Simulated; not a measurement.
# LiH: the potential curve near its minimum, part 3 of 3

Wanted for LiH: the potential curve near its minimum.

Gaussian bases. The steps go on from the part before.

**40. Bond length 1.4073 Å, CCSD(T)/def2-QZVPP**

File input.yaml:

```yaml
crystal:
  periodic: [false, false, false]
  atoms:
    - { symbol: Li, position_ang: [0.0, 0.0, 0.0] }
    - { symbol: H, position_ang: [0.0, 0.0, 1.4073] }
basis:
  gaussian: { orbitals: def2-QZVPP.json }
correlation:
  method: ccsd_t
```

On the command line:

```bash
$ dft run input.yaml --threads 1 --pin off --max-ram 2560MiB --backend cpu --events-out ev --progress --plain --runs-dir out
```

The log of the run, cut to the lines that bear on the results:

```text
Warning: RAYON_NUM_THREADS=1 ignored (pool sized by the plan → 1); use --threads N
[...]
Functional definition: HF
[...]
359 factors; integrals over basis functions are off by at most 1.3e-3 eV
[...]
mean field -217.17495558 eV, -7.9810324112 hartree, gradient 6.3e-6 eV, S^2 0.000000; 0 other end points of the search recorded, 0 dependent functions left out
reference -217.17495558 eV, -7.9810324112 hartree; 2, 2 occupied and 63, 63 virtual orbitals, 359 factors
second order -1.64925148 eV of doubles, -0.00000000 eV of singles
cycle   1  -1.89224339 eV  change   -2.4e-1 eV  update   3.4e-2
[...]
cycle  10  -1.98320722 eV  change    5.7e-7 eV  update   1.5e-6
perturbative correction -0.00293801 eV, -0.0001079698 hartree
Total energy: -219.16110081 eV, -8.0540219021 hartree
```

It took 0.66 s on 1 thread of Arm Neoverse N1, shared host; peak memory 0.12 GiB.

**41. Bond length 1.4713 Å, CCSD(T)/def2-QZVPP**

Edit input.yaml of step 40 so:

```diff
@@ -4,3 +4,3 @@
     - { symbol: Li, position_ang: [0.0, 0.0, 0.0] }
-    - { symbol: H, position_ang: [0.0, 0.0, 1.4073] }
+    - { symbol: H, position_ang: [0.0, 0.0, 1.4713] }
 basis:
```

On the command line:

```bash
$ dft run input.yaml --threads 1 --pin off --max-ram 2560MiB --backend cpu --events-out ev --progress --plain --runs-dir out
```

The log of the run, cut to the lines that bear on the results:

```text
Warning: RAYON_NUM_THREADS=1 ignored (pool sized by the plan → 1); use --threads N
[...]
[... 1 set-up line as earlier in the session ...]
[...]
357 factors; integrals over basis functions are off by at most 1.3e-3 eV
[...]
mean field -217.27008685 eV, -7.9845284207 hartree, gradient 5.5e-6 eV, S^2 0.000000; 0 other end points of the search recorded, 0 dependent functions left out
reference -217.27008685 eV, -7.9845284207 hartree; 2, 2 occupied and 63, 63 virtual orbitals, 357 factors
second order -1.64037107 eV of doubles, -0.00000000 eV of singles
cycle   1  -1.88332375 eV  change   -2.4e-1 eV  update   3.4e-2
[...]
cycle  10  -1.97544082 eV  change    5.6e-7 eV  update   1.4e-6
perturbative correction -0.00280668 eV, -0.0001031436 hartree
Total energy: -219.24833434 eV, -8.0572276753 hartree
```

Wall time 0.66 s (1 thread of Arm Neoverse N1, shared host); peak memory 0.12 GiB.

**42. Bond length 1.5272 Å, CCSD(T)/def2-QZVPP**

Edit input.yaml of step 41 so:

```diff
@@ -4,3 +4,3 @@
     - { symbol: Li, position_ang: [0.0, 0.0, 0.0] }
-    - { symbol: H, position_ang: [0.0, 0.0, 1.4713] }
+    - { symbol: H, position_ang: [0.0, 0.0, 1.5272] }
 basis:
```

On the command line:

```bash
$ dft run input.yaml --threads 1 --pin off --max-ram 2560MiB --backend cpu --events-out ev --progress --plain --runs-dir out
```

The log of the run, cut to the lines that bear on the results:

```text
Warning: RAYON_NUM_THREADS=1 ignored (pool sized by the plan → 1); use --threads N
[...]
[... 1 set-up line as earlier in the session ...]
[...]
357 factors; integrals over basis functions are off by at most 1.2e-3 eV
[...]
mean field -217.31790747 eV, -7.9862857962 hartree, gradient 4.9e-6 eV, S^2 0.000000; 0 other end points of the search recorded, 0 dependent functions left out
reference -217.31790747 eV, -7.9862857962 hartree; 2, 2 occupied and 63, 63 virtual orbitals, 357 factors
second order -1.63372135 eV of doubles, -0.00000000 eV of singles
cycle   1  -1.87683183 eV  change   -2.4e-1 eV  update   3.5e-2
[...]
cycle  10  -1.97026095 eV  change    6.8e-7 eV  update   1.4e-6
perturbative correction -0.00271874 eV, -0.0000999118 hartree
Total energy: -219.29088716 eV, -8.0587914624 hartree
```

It took 0.67 s on 1 thread of Arm Neoverse N1, shared host; peak memory 0.12 GiB.

**43. Bond length 1.5672 Å, CCSD(T)/def2-QZVPP**

Edit input.yaml of step 42 so:

```diff
@@ -4,3 +4,3 @@
     - { symbol: Li, position_ang: [0.0, 0.0, 0.0] }
-    - { symbol: H, position_ang: [0.0, 0.0, 1.5272] }
+    - { symbol: H, position_ang: [0.0, 0.0, 1.5672] }
 basis:
```

On the command line:

```bash
$ dft run input.yaml --threads 1 --pin off --max-ram 2560MiB --backend cpu --events-out ev --progress --plain --runs-dir out
```

The log of the run, cut to the lines that bear on the results:

```text
Warning: RAYON_NUM_THREADS=1 ignored (pool sized by the plan → 1); use --threads N
[...]
[... 1 set-up line as earlier in the session ...]
[...]
357 factors; integrals over basis functions are off by at most 1.3e-3 eV
[...]
mean field -217.33525561 eV, -7.9869233286 hartree, gradient 4.6e-6 eV, S^2 0.000000; 0 other end points of the search recorded, 0 dependent functions left out
reference -217.33525561 eV, -7.9869233286 hartree; 2, 2 occupied and 63, 63 virtual orbitals, 357 factors
second order -1.62953435 eV of doubles, -0.00000000 eV of singles
cycle   1  -1.87286225 eV  change   -2.4e-1 eV  update   3.5e-2
[...]
cycle  10  -1.96740440 eV  change    7.6e-7 eV  update   1.4e-6
perturbative correction -0.00266885 eV, -0.0000980784 hartree
Total energy: -219.30532886 eV, -8.0593221850 hartree
```

It took 0.69 s on 1 thread of Arm Neoverse N1, shared host; peak memory 0.12 GiB.

**44. Bond length 1.5992 Å, CCSD(T)/def2-QZVPP**

Edit input.yaml of step 43 so:

```diff
@@ -4,3 +4,3 @@
     - { symbol: Li, position_ang: [0.0, 0.0, 0.0] }
-    - { symbol: H, position_ang: [0.0, 0.0, 1.5672] }
+    - { symbol: H, position_ang: [0.0, 0.0, 1.5992] }
 basis:
```

On the command line:

```bash
$ dft run input.yaml --threads 1 --pin off --max-ram 2560MiB --backend cpu --events-out ev --progress --plain --runs-dir out
```

The log of the run, cut to the lines that bear on the results:

```text
Warning: RAYON_NUM_THREADS=1 ignored (pool sized by the plan → 1); use --threads N
[...]
[... 1 set-up line as earlier in the session ...]
[...]
357 factors; integrals over basis functions are off by at most 1.3e-3 eV
[...]
mean field -217.34036256 eV, -7.9871110056 hartree, gradient 4.4e-6 eV, S^2 0.000000; 0 other end points of the search recorded, 0 dependent functions left out
reference -217.34036256 eV, -7.9871110056 hartree; 2, 2 occupied and 63, 63 virtual orbitals, 357 factors
second order -1.62650219 eV of doubles, -0.00000000 eV of singles
cycle   1  -1.87006422 eV  change   -2.4e-1 eV  update   3.5e-2
[...]
cycle  10  -1.96560139 eV  change    7.8e-7 eV  update   1.4e-6
perturbative correction -0.00263586 eV, -0.0000968660 hartree
Total energy: -219.30859982 eV, -8.0594423905 hartree
```

Run time: 0.71 s. Hardware: 1 thread of Arm Neoverse N1, shared host; peak memory 0.12 GiB.

**45. Bond length 1.6392 Å, CCSD(T)/def2-QZVPP**

Edit input.yaml of step 44 so:

```diff
@@ -4,3 +4,3 @@
     - { symbol: Li, position_ang: [0.0, 0.0, 0.0] }
-    - { symbol: H, position_ang: [0.0, 0.0, 1.5992] }
+    - { symbol: H, position_ang: [0.0, 0.0, 1.6392] }
 basis:
```

On the command line:

```bash
$ dft run input.yaml --threads 1 --pin off --max-ram 2560MiB --backend cpu --events-out ev --progress --plain --runs-dir out
```

The log of the run, cut to the lines that bear on the results:

```text
Warning: RAYON_NUM_THREADS=1 ignored (pool sized by the plan → 1); use --threads N
[...]
[... 1 set-up line as earlier in the session ...]
[...]
357 factors; integrals over basis functions are off by at most 1.3e-3 eV
[...]
mean field -217.33708231 eV, -7.9869904584 hartree, gradient 5.4e-6 eV, S^2 0.000000; 0 other end points of the search recorded, 0 dependent functions left out
reference -217.33708231 eV, -7.9869904584 hartree; 2, 2 occupied and 63, 63 virtual orbitals, 357 factors
second order -1.62308410 eV of doubles, -0.00000000 eV of singles
cycle   1  -1.86701117 eV  change   -2.4e-1 eV  update   3.6e-2
[...]
cycle  10  -1.96392392 eV  change    8.1e-7 eV  update   1.4e-6
perturbative correction -0.00260244 eV, -0.0000956381 hartree
Total energy: -219.30360867 eV, -8.0592589693 hartree
```

Run time: 0.69 s. Hardware: 1 thread of Arm Neoverse N1, shared host; peak memory 0.12 GiB.

**46. Bond length 1.6872 Å, CCSD(T)/def2-QZVPP**

Edit input.yaml of step 45 so:

```diff
@@ -4,3 +4,3 @@
     - { symbol: Li, position_ang: [0.0, 0.0, 0.0] }
-    - { symbol: H, position_ang: [0.0, 0.0, 1.6392] }
+    - { symbol: H, position_ang: [0.0, 0.0, 1.6872] }
 basis:
```

On the command line:

```bash
$ dft run input.yaml --threads 1 --pin off --max-ram 2560MiB --backend cpu --events-out ev --progress --plain --runs-dir out
```

The log of the run, cut to the lines that bear on the results:

```text
Warning: RAYON_NUM_THREADS=1 ignored (pool sized by the plan → 1); use --threads N
[...]
[... 1 set-up line as earlier in the session ...]
[...]
357 factors; integrals over basis functions are off by at most 1.4e-3 eV
[...]
mean field -217.32077081 eV, -7.9863910220 hartree, gradient 5.0e-6 eV, S^2 0.000000; 0 other end points of the search recorded, 0 dependent functions left out
reference -217.32077081 eV, -7.9863910220 hartree; 2, 2 occupied and 63, 63 virtual orbitals, 357 factors
second order -1.61949367 eV of doubles, -0.00000000 eV of singles
cycle   1  -1.86395969 eV  change   -2.4e-1 eV  update   3.6e-2
[...]
cycle  10  -1.96271646 eV  change    9.4e-7 eV  update   1.4e-6
perturbative correction -0.00257267 eV, -0.0000945438 hartree
Total energy: -219.28605994 eV, -8.0586140653 hartree
```

Wall time 0.7 s (1 thread of Arm Neoverse N1, shared host); peak memory 0.12 GiB.

**47. Bond length 1.7431 Å, CCSD(T)/def2-QZVPP**

Edit input.yaml of step 46 so:

```diff
@@ -4,3 +4,3 @@
     - { symbol: Li, position_ang: [0.0, 0.0, 0.0] }
-    - { symbol: H, position_ang: [0.0, 0.0, 1.6872] }
+    - { symbol: H, position_ang: [0.0, 0.0, 1.7431] }
 basis:
```

On the command line:

```bash
$ dft run input.yaml --threads 1 --pin off --max-ram 2560MiB --backend cpu --events-out ev --progress --plain --runs-dir out
```

The log of the run, cut to the lines that bear on the results:

```text
Warning: RAYON_NUM_THREADS=1 ignored (pool sized by the plan → 1); use --threads N
[...]
[... 1 set-up line as earlier in the session ...]
[...]
359 factors; integrals over basis functions are off by at most 1.0e-3 eV
[...]
mean field -217.28734036 eV, -7.9851624754 hartree, gradient 4.7e-6 eV, S^2 0.000000; 0 other end points of the search recorded, 0 dependent functions left out
reference -217.28734036 eV, -7.9851624754 hartree; 2, 2 occupied and 63, 63 virtual orbitals, 359 factors
second order -1.61596573 eV of doubles, -0.00000000 eV of singles
cycle   1  -1.86118711 eV  change   -2.5e-1 eV  update   3.7e-2
[...]
cycle  10  -1.96236003 eV  change    1.1e-6 eV  update   1.5e-6
perturbative correction -0.00255064 eV, -0.0000937343 hartree
Total energy: -219.25225103 eV, -8.0573716107 hartree
```

Run time: 0.69 s. Hardware: 1 thread of Arm Neoverse N1, shared host; peak memory 0.12 GiB.

**48. Bond length 1.8231 Å, CCSD(T)/def2-QZVPP**

Edit input.yaml of step 47 so:

```diff
@@ -4,3 +4,3 @@
     - { symbol: Li, position_ang: [0.0, 0.0, 0.0] }
-    - { symbol: H, position_ang: [0.0, 0.0, 1.7431] }
+    - { symbol: H, position_ang: [0.0, 0.0, 1.8231] }
 basis:
```

On the command line:

```bash
$ dft run input.yaml --threads 1 --pin off --max-ram 2560MiB --backend cpu --events-out ev --progress --plain --runs-dir out
```

The log of the run, cut to the lines that bear on the results:

```text
Warning: RAYON_NUM_THREADS=1 ignored (pool sized by the plan → 1); use --threads N
[...]
[... 1 set-up line as earlier in the session ...]
[...]
359 factors; integrals over basis functions are off by at most 9.7e-4 eV
[...]
mean field -217.21766739 eV, -7.9826020413 hartree, gradient 4.0e-6 eV, S^2 0.000000; 0 other end points of the search recorded, 0 dependent functions left out
reference -217.21766739 eV, -7.9826020413 hartree; 2, 2 occupied and 63, 63 virtual orbitals, 359 factors
second order -1.61203912 eV of doubles, -0.00000000 eV of singles
cycle   1  -1.85856792 eV  change   -2.5e-1 eV  update   3.8e-2
[...]
cycle  10  -1.96370146 eV  change    1.5e-6 eV  update   1.8e-6
perturbative correction -0.00253990 eV, -0.0000933397 hartree
Total energy: -219.18390876 eV, -8.0548600787 hartree
```

Run time: 0.68 s. Hardware: 1 thread of Arm Neoverse N1, shared host; peak memory 0.12 GiB.

**49. Geometries side by side**

| level | Li1–H2 (Å) | rotational constants (MHz) | dipole (D) | CPU time |
| --- | --- | --- | --- | --- |
| PBE0-D4/def2-TZVPP | 1.5992 | 224240 | 5.77 | 1.1 s |

Constants are for the commonest isotopes at the equilibrium geometry; times are CPU times of the relaxations.

**50. The curves**

Energy above each level's lowest point, in eV:

```
bond length (Å)  PBE0-D4/def2-QZVPP  PBE-D4/def2-QZVPP  r2SCAN-D4/def2-QZVPP  B3LYP-D4/def2-QZVPP  CCSD(T)/def2-QZVPP
         1.4073              0.1465             0.1522                0.1537               0.1341              0.1475
         1.4713              0.0596             0.0641                0.0643               0.0518              0.0603
         1.5272              0.0173             0.0201                0.0199               0.0132              0.0177
         1.5672              0.0031             0.0044                0.0042               0.0014              0.0033
         1.5992              0.0000             0.0000                0.0000               0.0000              0.0000
         1.6392              0.0052             0.0033                0.0038               0.0072              0.0050
         1.6872              0.0230             0.0187                0.0201               0.0271              0.0225
         1.7431              0.0571             0.0494                0.0525               0.0631              0.0563
         1.8231              0.1254             0.1123                0.1189               0.1328              0.1247
```

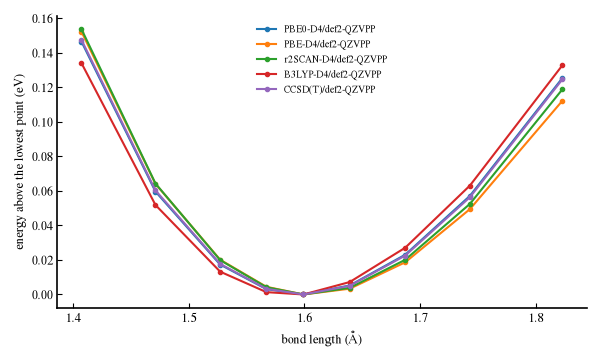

The curves; lines join the points.

From a polynomial through each level's points:

| level | re (Å) | ωe (cm⁻¹) | CPU time of the points |
| --- | --- | --- | --- |
| PBE0-D4/def2-QZVPP | 1.5978 | 1406 | 5.2 s |
| PBE-D4/def2-QZVPP | 1.6049 | 1373 | 5 s |
| r2SCAN-D4/def2-QZVPP | 1.6032 | 1395 | 13 s |
| B3LYP-D4/def2-QZVPP | 1.5895 | 1412 | 6.5 s |
| CCSD(T)/def2-QZVPP | 1.5987 | 1403 | 6 s |

**51. Summary of results**

This closing draws on all 3 parts.

```
                    quantity      value
Li1–H2 at PBE0-D4/def2-TZVPP    1.599 Å
      re, CCSD(T)/def2-QZVPP   1.5987 Å
      ωe, CCSD(T)/def2-QZVPP  1403 cm⁻¹
```

In words: The geometry at PBE0-D4/def2-TZVPP gives a rotational constant B of 7.4799 cm⁻¹ for the commonest isotopes; measured is 7.514 cm⁻¹ (a printed reference work, data compilation), a miss of -0.5 %. A measured dipole moment of HLi is 5.882 D (Liu, Meijer, Perez-Rios, Phys. Chem. Chem. Phys. 22 (2020) 24191); the calculated 5.77 D misses it by -1.8 %. That is PBE0-D4/def2-TZVPP. The minimum moves by 0.015 Å and the harmonic frequency by 39 cm⁻¹ across the levels.
